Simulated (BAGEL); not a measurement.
# HO2 (hydroperoxy) at CASPT2(13,9)/def2-TZVPPD (density fitting with cc-pvqz-jkfit)

What is the vertical ionisation energy of HO2 (hydroperoxy) at CASPT2(13,9)/def2-TZVPPD (density fitting with cc-pvqz-jkfit)? 

The results are computed with BAGEL 1.2.2.

2 further runs of the same task are left out: 2 set aside as unsound or not needed. Runs told in other sessions of the task aren't counted.

**Experimental background.**

Laser magnetic resonance on the gaseous radical gives the rotational constants. An early determination, taken from a reference work, has A = 20.358 ± 0.003 cm⁻¹, B = 1.1179 ± 0.0008 cm⁻¹ and C = 1.0567 ± 0.0005 cm⁻¹ [3].

Matrix-isolation spectroscopy gives the vibrational fundamentals. A reference work lists the O–H stretch at 3414 cm⁻¹, the bend at 1389 cm⁻¹ and the O–O stretch at 1101 cm⁻¹ [8]. Infrared spectra of carbon-doped solid argon at 10 K, irradiated with vacuum-ultraviolet light, show a band at 1388.5 cm⁻¹ that is assigned to HOO and labelled ν₁ [7]. Its position is that of the bend, usually numbered ν₂. The O–H stretch needs the most care in a comparison: a harmonic calculation on the free molecule should lie higher by roughly 250 cm⁻¹, mostly through anharmonicity, with a matrix shift of some 20 cm⁻¹ included.

Electron spectroscopy of the gas gives a vertical ionisation energy of 11.5 eV for the outermost valence shell [1]. Another reference work gives a first ionisation energy of 11.35 ± 0.01 eV [2]. The lower figure is what would be expected of an adiabatic threshold, so the two need not conflict.

Thermochemical compilations give the enthalpy of formation of the gas from the elements. One evaluation has 15.2 kJ/mol at 0 K and 12.3 kJ/mol at 298 K [4]. An older 298 K value of 13.8 ± 3.3 kJ/mol [6] agrees with the latter within its uncertainty, whereas another old value, 22.2 ± 8 kJ/mol [5], is too high. Zero-point motion raises the 0 K enthalpy by roughly 15 kJ/mol over a purely electronic reaction energy, because the radical holds more zero-point energy than the H₂ and O₂ from which it is formed.

Sources

[1] a printed reference work, on molecular photoionization in astrophysics and aeronomy
[2] a printed reference work, on ionisation energies of gas-phase atoms and small molecules
[3] a printed reference work, on laser magnetic resonance spectra of gaseous free radicals
[4] a printed reference work, on gas-phase enthalpies of formation of atmospheric species
[5] a printed reference work, on heats of formation of free radicals
[6] a printed reference work, on standard thermodynamic properties of minerals and gases
[7] "Laboratory experiments on the low temperature formation of carbonaceous grains in the ISM" (2017, arXiv:1710.08445)
[8] a printed reference work, on vibrational frequencies of small inorganic molecules

This is context; the session makes no direct comparison.

## 1. The structure to begin with

HO2 has 3 atoms, charge 0, and is taken as a doublet. SMILES: `[O]O`. The shape is that of a PBE0-D4/def2-TZVP optimisation.

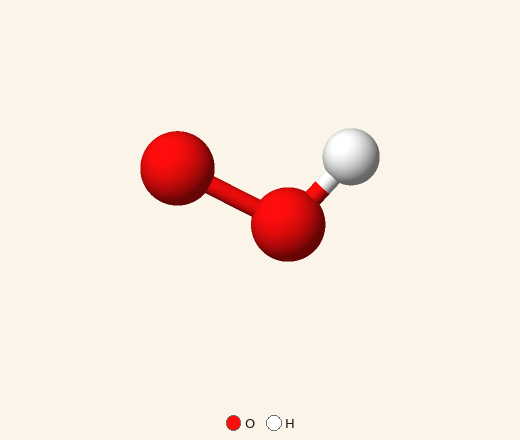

Viewed from a chosen angle; oxygen red, hydrogen white.

## 2. A single-point energy at CASPT2(13,9)/def2-TZVPPD (density fitting with cc-pvqz-jkfit)

caspt2.json

```json
{ "bagel" : [

{
  "title" : "molecule",
  "basis" : "def2-tzvppd.json",
  "df_basis" : "cc-pvqz-jkfit",
  "angstrom" : "true",
  "geometry" : [
    { "atom" : "O", "xyz" : [      -0.355150,       0.941950,      -0.088650 ] },
    { "atom" : "O", "xyz" : [      -0.244540,      -0.359400,      -0.172440 ] },
    { "atom" : "H", "xyz" : [       0.599690,      -0.582550,       0.261090 ] }
  ]
},

{ "title" : "hf", "charge" : 1 },

{ "title" : "casscf", "nstate" : 1, "nact" : 9, "nclosed" : 2, "nspin" : 1, "maxiter" : 200, "natocc" : "true" },

{ "title" : "print", "file" : "orbitals.molden", "orbitals" : "true" },

{ "title" : "smith", "method" : "caspt2", "ms" : "true", "xms" : "true", "sssr" : "true", "shift" : 0.0, "ncore" : 2 }

]}
```

The basis set def2-TZVPPD is read from a file made from the Basis Set Exchange's data (not shown).

Started as:

```bash
$ BAGEL_NUM_THREADS=1 BAGEL caspt2.json > caspt2.out
```

What it wrote:

```text
* using 1 threads per process

  ===============================================================
  ===============================================================

  *** Geometry ***

  { "atom" : "O", "xyz" : [     -0.671136,      1.780028,     -0.167524 ] },
  { "atom" : "O", "xyz" : [     -0.462114,     -0.679168,     -0.325864 ] },
  { "atom" : "H", "xyz" : [      1.133250,     -1.100860,      0.493389 ] },

  Number of auxiliary basis functions:      263

  Since a DF basis is specified, we compute 2- and 3-index integrals:
    o Being stored without compression. Storage requirement is 0.020 GB

  Number of basis functions:       97
  Number of electrons      :       17

    * METHOD: MOLECULE                             0.08

  *** RHF ***

  === Nuclear Repulsion ===
    32.5305569058

      * DIIS with orbital gradients will be used.

  === RHF iteration (def2-tzvppd.json) ===
      0       -149.72114242          0.01338407           0.02
      1       -149.76587937          0.00674738           0.02
      2       -149.77341579          0.00409130           0.02
      3       -149.77721466          0.00084869           0.02
      4       -149.77777266          0.00057970           0.02
      5       -149.77816723          0.00029393           0.02
[... 8 lines of this table left out ...]
     14       -149.77833773          0.00000002           0.02
     15       -149.77833773          0.00000001           0.02
    * SCF iteration converged.

    * Permanent dipole moment:
           (   -0.698717,     0.316967,    -0.344187) a.u.

    * METHOD: HF                                   0.31

  ---------------------------
      CASSCF calculation
  ---------------------------

    * nstate   :      1
    * nclosed  :      2
    * nact     :      9
    * nvirt    :     86
  === CASSCF iteration (def2-tzvppd.json) ===

    * Using the second-order algorithm

      0  0      -150.20349424     2.58e-02      0.05

      1  0      -150.27403152     3.11e-03      0.25

      2  0      -150.31788207     2.17e-03      0.23

[... 31 lines of this table left out ...]

     19  0      -150.32732118     9.42e-09      0.20

    * Second-order optimization converged. *

     guess   0:   closed 111111...            open ......1..

  === FCI iteration ===

      0  0      -150.23190953     8.21e-03      0.00
      1  0      -150.31641937     2.85e-03      0.00
      2  0      -150.32590274     1.02e-03      0.00
      3  0      -150.32711144     3.39e-04      0.00
      4  0      -150.32728755     1.36e-04      0.00
      5  0      -150.32731639     5.40e-05      0.00
[... 12 lines of this table left out ...]
     18  0      -150.32732118     1.02e-10      0.00
     19  0 *    -150.32732118     3.98e-11      0.00

     * ci vector, state   0, <S^2> = 0.7500
       222222a..    -0.9755116498
       22222.a2.    -0.1130345527
       222a2b2a.    -0.0993381152
       2222.2a.2    -0.0967067929
       222a2a2b.    -0.0823135689

    * METHOD: CASSCF                               4.90

    * METHOD: PRINT                                0.02

  === SMITH program ===

    * freezing 2 orbitals

    * Approximate memory requirement for SMITH calulation per MPI process:
      o Storage requirement for T-amplitude, lambda, and residual is 0.01 GB
      o Storage requirement for MO integrals is 0.01 GB
    * Calculating and saving rdm4f

    * Zeroth order energy : state  0      -10.7148742203

    * CASPT2 iteration is performed using redundant basis

      ---- iteration ----

        0    -0.37290031     0.00810838      0.38
        1    -0.37443938     0.00077884      0.38
        2    -0.37447762     0.00015679      0.39
        3    -0.37447848     0.00001729      0.40
        4    -0.37447850     0.00000396      0.37
        5    -0.37447850     0.00000052      0.40

      -------------------

    * CASPT2 energy : state  0     -150.7017996790
        reference weight              0.9211827310

    * METHOD: SMITH                                5.07

  ===============================================================
```

It took 11 s on 1 thread of Arm Neoverse V1, shared host; peak memory 0.32 GiB.

## 3. The singlet cation

input.json

```json
{ "bagel" : [

{
  "title" : "molecule",
  "basis" : "def2-tzvppd.json",
  "df_basis" : "cc-pvqz-jkfit",
  "angstrom" : "true",
  "geometry" : [
    { "atom" : "O", "xyz" : [      -0.355150,       0.941950,      -0.088650 ] },
    { "atom" : "O", "xyz" : [      -0.244540,      -0.359400,      -0.172440 ] },
    { "atom" : "H", "xyz" : [       0.599690,      -0.582550,       0.261090 ] }
  ]
},

{ "title" : "hf", "charge" : 1 },

{ "title" : "casscf", "nstate" : 1, "nact" : 9, "nclosed" : 2, "charge" : 1, "maxiter" : 200, "natocc" : "true" },

{ "title" : "print", "file" : "orbitals.molden", "orbitals" : "true" },

{ "title" : "smith", "method" : "caspt2", "ms" : "true", "xms" : "true", "sssr" : "true", "shift" : 0.0, "ncore" : 2 }

]}
```

The basis set def2-TZVPPD is read from a file made from the Basis Set Exchange's data (not shown).

Started as:

```bash
$ BAGEL_NUM_THREADS=1 BAGEL input.json > input.out
```

What it wrote:

```text
* using 1 threads per process

  ===============================================================
  ===============================================================

  *** Geometry ***

  { "atom" : "O", "xyz" : [     -0.671136,      1.780028,     -0.167524 ] },
  { "atom" : "O", "xyz" : [     -0.462114,     -0.679168,     -0.325864 ] },
  { "atom" : "H", "xyz" : [      1.133250,     -1.100860,      0.493389 ] },

  Number of auxiliary basis functions:      263

  Since a DF basis is specified, we compute 2- and 3-index integrals:
    o Being stored without compression. Storage requirement is 0.020 GB

  Number of basis functions:       97
  Number of electrons      :       17

    * METHOD: MOLECULE                             0.08

  *** RHF ***

  === Nuclear Repulsion ===
    32.5305569058

      * DIIS with orbital gradients will be used.

  === RHF iteration (def2-tzvppd.json) ===
      0       -149.72114242          0.01338407           0.01
      1       -149.76587937          0.00674738           0.02
      2       -149.77341579          0.00409130           0.02
[... 12 lines of this table left out ...]
     15       -149.77833773          0.00000001           0.02
    * SCF iteration converged.

    * Permanent dipole moment:
           (   -0.698717,     0.316967,    -0.344187) a.u.

    * METHOD: HF                                   0.30

  ---------------------------
      CASSCF calculation
  ---------------------------

    * nstate   :      1
    * nclosed  :      2
    * nact     :      9
    * nvirt    :     86
  === CASSCF iteration (def2-tzvppd.json) ===

    * Using the second-order algorithm

      0  0      -149.84843297     9.84e-03      0.13

      1  0      -149.92333176     4.45e-03      0.27
[... 35 lines of this table left out ...]
     19  0      -149.96452466     8.10e-09      0.24

    * Second-order optimization converged. *

     guess   0:   closed 111111...            open .........

  === FCI iteration ===

      0  0      -149.76725580     7.60e-03      0.00
      1  0      -149.93288159     3.26e-03      0.00
      2  0      -149.95862391     1.35e-03      0.00
[... 16 lines of this table left out ...]
     19  0      -149.96452466     1.08e-08      0.00
    ** throwing out 1 trial vectors **
     20  0      -149.96452466     5.62e-09      0.00
    ** throwing out 1 trial vectors **
     21  0      -149.96452466     2.77e-09      0.00
    ** throwing out 1 trial vectors **
     22  0      -149.96452466     1.25e-09      0.00
    ** throwing out 1 trial vectors **
     23  0      -149.96452466     5.52e-10      0.00
    ** throwing out 1 trial vectors **
     24  0      -149.96452466     2.18e-10      0.00
    ** throwing out 1 trial vectors **
     25  0 *    -149.96452466     7.88e-11      0.00

     * ci vector, state   0, <S^2> = -0.0000
       222222...    -0.9398905328
       22222.2..     0.2361598578
       2222.2.2.     0.1011049907
       2222baba.    -0.0881864193
       2222abab.    -0.0881864193
       222.22..2     0.0810002582
       2222bbaa.    -0.0588566603
       2222aabb.    -0.0588566603
       2222..22.    -0.0512603700

    * METHOD: CASSCF                               5.47

    * METHOD: PRINT                                0.02

  === SMITH program ===

    * freezing 2 orbitals

    * Approximate memory requirement for SMITH calulation per MPI process:
      o Storage requirement for T-amplitude, lambda, and residual is 0.01 GB
      o Storage requirement for MO integrals is 0.01 GB
    * Calculating and saving rdm4f

    * Zeroth order energy : state  0      -15.2774104745

    * CASPT2 iteration is performed using redundant basis

      ---- iteration ----

        0    -0.30380958     0.00761789      0.29
        1    -0.30509380     0.00073081      0.29
        2    -0.30512020     0.00014119      0.39
        3    -0.30512076     0.00001476      0.39
        4    -0.30512077     0.00000286      0.40
        5    -0.30512077     0.00000033      0.39

      -------------------

    * CASPT2 energy : state  0     -150.2696454350
        reference weight              0.9421942084

    * METHOD: SMITH                                5.28

  ===============================================================
```

Wall time 11 s (1 thread of Arm Neoverse V1, shared host); peak memory 0.62 GiB.

## 4. Results

Level: CASPT2(13,9)/def2-TZVPPD (density fitting with cc-pvqz-jkfit), 2 core orbitals frozen.

| quantity | value |
| --- | --- |
| doublet HO2: total energy | -150.70180 Eh |
| singlet cation: total energy | -150.26965 Eh |
| vertical ionisation energy (to the singlet cation) | 11.760 eV |

**Reading.** The vertical ionisation energy comes to 11.76 eV (1135 kJ/mol). Only the singlet of the ionised species was computed; a triplet could lie lower.
